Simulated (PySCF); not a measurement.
**CH2F2 (difluoromethane) at B2PLYP/aug-cc-pVDZ**

Aim: the vertical electron affinity of CH2F2 (difluoromethane) at B2PLYP/aug-cc-pVDZ, from 2 runs. 

The calculation is run with PySCF 2.14.0.

4 further runs of the same task are left out: 4 set aside as unsound or not needed. Runs told in other sessions of the task aren't counted.

**Experimental background.**

Difluoromethane is a near-prolate asymmetric top, and its rotational constants are A = 1.639, B = 0.354 and C = 0.309 cm⁻¹ [4]. Compiled values of the gas-phase electric dipole moment are 1.97 D [8], 1.978 D [9] and 6.54 × 10⁻³⁰ C m [7]; the last is an older value and, once converted, slightly below the other two.

Three ground-state vibrational wavenumbers come from an older compilation: 1508 cm⁻¹ for the CH₂ deformation ν₂, 1079 cm⁻¹ for the C–F stretch ν₃ and 532 cm⁻¹ for the CF₂ deformation ν₄ [12]. The ν₃ value is unusual, since this fundamental is normally placed near 1110 cm⁻¹.

The standard enthalpy of formation of the gas is given as −452.2 kJ/mol [5] and −452.3 kJ/mol [6]. An older compiled value, −106.3 kcal/mol [2], is less negative by about 7 kJ/mol. The atomization enthalpy of 420.1 kcal/mol [2] probably rests on that older value and would then be slightly too low. A static calculation leaves out the zero-point energy, roughly 20 kcal/mol, and so gives a larger atomization energy than the measured enthalpy.

The first ionisation energy is 12.71 eV [10]. Dissociative photoionization to CHF₂⁺ and a hydrogen atom has a 0 K onset of 13.060 ± 0.015 eV [1]. The C 1s binding energy, from X-ray photoelectron spectroscopy of the gas, is 296.4 ± 0.2 eV [3].

In the vacuum-ultraviolet absorption spectrum, the first band is centred on 9.28 eV, a value quoted from earlier work that compared absorption with fluorescence [11]. The second band, recorded with synchrotron radiation on commercial gas at room temperature, is most intense at 10.285 eV, above its apparent onset; it is assigned to a Rydberg state with n = 3, whereas the first band is described as largely valence in character [11]. In a reanalysed earlier spectrum, a peak at 11.732 eV is assigned, with the help of a calculation, to the 3¹B₁ valence state, which accounts for some of the peaks in the third band but not for its whole range [11]. The most intense band of the spectrum, also from earlier data, is about 2 eV wide with a broad maximum near 15.7 eV; it overlaps the band before it and is held to contain both valence and Rydberg states, so the maximum is not the energy of a single transition [11].

Sources

[1] a printed reference work, on dissociative photoionization thermochemistry of fluorinated ethenes
[2] a printed reference work, on atomization energies and formation heats of organic molecules
[3] a printed reference work, on core-level binding energies of small gas molecules
[4] a printed reference work, on rotational constants, vibrational frequencies and rotation barriers of molecules
[5] a printed reference work, on standard thermodynamic properties of carbon compounds
[6] a printed reference work, on standard thermodynamic properties of chemical substances
[7] a printed reference work, on molecular polarisabilities and hyperpolarisabilities of small molecules
[8] a printed reference work, on gas-phase electric dipole moments of small molecules
[9] a printed reference work, on electric dipole moments of small molecules
[10] a printed reference work, on gas-phase proton affinities and ionisation energies
[11] "The valence and Rydberg states of difluoromethane: A combined experimental vacuum ultraviolet spectrum absorption and theoretical study by ab initio configuration interaction and density functional computations" (2023, arXiv:2307.13354)
[12] a printed reference work, on photoelectron spectra of fluoromethanes and halogenated ethane

The runs below aren't set against these values.

## (1) The molecule

CH2F2: 5 atoms, total charge 0, spin state singlet. SMILES: `FCF`. Geometry: relaxed at PBE0-D4/def2-TZVP.

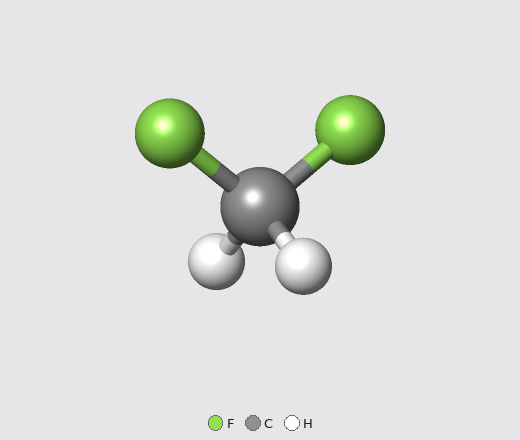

The structure, seen from a chosen angle (fluorine green, carbon grey, hydrogen white).

## (2) A single-point energy at B2PLYP/aug-cc-pVDZ

start.xyz

```xyz
5

F     -1.073300     0.191200     0.698300
C      0.010100    -0.016900    -0.082300
F      1.090500    -0.179200     0.713200
H     -0.142700    -0.932900    -0.659500
H      0.165300     0.864200    -0.711100
```

calc.py

```python
# FCF
from pyscf import gto, dft, mp

system = gto.M(
    atom='start.xyz',
    verbose=3,
    max_memory=1860,
    basis='aug-cc-pvdz',
    spin=0,
)

mf = dft.RKS(system)
mf.xc = '0.53*HF + 0.47*B88, 0.73*LYP'
mf.grids.level = 5
mf.conv_tol = 1e-10
mf.kernel()
if not mf.converged:
    mf = mf.newton().run(mf.mo_coeff, mf.mo_occ)

pt = mp.MP2(mf, frozen=3).run()
e_final = mf.e_tot + 0.27 * pt.e_corr
print('PT2 part  %.8f' % (0.27 * pt.e_corr))
print('Final energy', e_final)
```

Launch:

```console
$ OMP_NUM_THREADS=1 python calc.py
```

Standard output:

```text
converged SCF energy = -238.661298198442
E(RMP2) = -239.3241845606  E_corr = -0.662886362158328
E(SCS-RMP2) = -239.30481877196  E_corr = -0.64352057351845
PT2 part  -0.17897932
Final energy -238.84027751622446
```

Wall time 4.5 s (1 thread of AMD EPYC 9R45 (Zen 5), shared host); peak memory 0.42 GiB.

## (3) The doublet anion at the same level

input.xyz

```xyz
5

F     -1.073300     0.191200     0.698300
C      0.010100    -0.016900    -0.082300
F      1.090500    -0.179200     0.713200
H     -0.142700    -0.932900    -0.659500
H      0.165300     0.864200    -0.711100
```

calc.py

```python
from pyscf import gto, dft, mp

mol = gto.M(
    atom='input.xyz',
    charge=-1,
    spin=1,
    basis='aug-cc-pvdz',
    max_memory=1860,
    verbose=3,
)

mf = dft.UKS(mol, xc='0.53*HF + 0.47*B88, 0.73*LYP')
mf.grids.level = 5
mf.conv_tol = 1e-10
mf.kernel()
if not mf.converged:
    mf = mf.newton().run(mf.mo_coeff, mf.mo_occ)

pt = mp.MP2(mf, frozen=3).run()
e_tot = mf.e_tot + 0.27 * pt.e_corr
print('PT2 part  %.8f' % (0.27 * pt.e_corr))
print('E(%s) = %.9f' % ('B2PLYP', e_tot))
```

Launch:

```console
$ OMP_NUM_THREADS=1 python calc.py
```

Standard output:

```text
WARN: HOMO 0.0109287294843829 >= LUMO 0.0109287294843812

converged SCF energy = -238.632722342073  <S^2> = 0.75008111  2S+1 = 2.0000811
E(UMP2) = -239.300611836755  E_corr = -0.667889494681533
E(SCS-UMP2) = -239.279911321279  E_corr = -0.647188979206015
PT2 part  -0.18033016
E(B2PLYP) = -238.813052506
```

It took 8.1 s on 1 thread of AMD EPYC 9R45 (Zen 5), shared host; peak memory 0.44 GiB.

## (4) Results

Level: B2PLYP/aug-cc-pVDZ, 3 core orbitals frozen.

```
                                                               quantity          value
                                            singlet CH2F2: total energy  -238.84028 Eh
                                singlet CH2F2: dipole moment (SCF part)         2.05 D
                       singlet CH2F2: HOMO energy (SCF part's orbitals)      -11.75 eV
                       singlet CH2F2: LUMO energy (SCF part's orbitals)        0.33 eV
                     singlet CH2F2: HOMO–LUMO gap (SCF part's orbitals)       12.08 eV
                                            doublet anion: total energy  -238.81305 Eh
doublet anion: HOMO energy (SCF part's orbitals) (highest over α and β)        1.41 eV
 doublet anion: LUMO energy (SCF part's orbitals) (lowest over α and β)        3.22 eV
                                                    doublet anion: ⟨S²⟩          0.750
                      vertical electron affinity (to the doublet anion)      -0.741 eV
```

The anion lies 0.74 eV (17.1 kcal/mol) above the neutral: the electron isn't bound at this level, and such a value depends on the basis. Mulliken charges (doublet anion) run from -1.61 on H4 to +3.27 on C2; in a basis this large or diffuse they mean little. The HOMO (doublet anion) lies at positive energy, 1.41 eV, from the functional's self-interaction, a short basis or an electron that isn't bound; only total energies against the neutral tell.
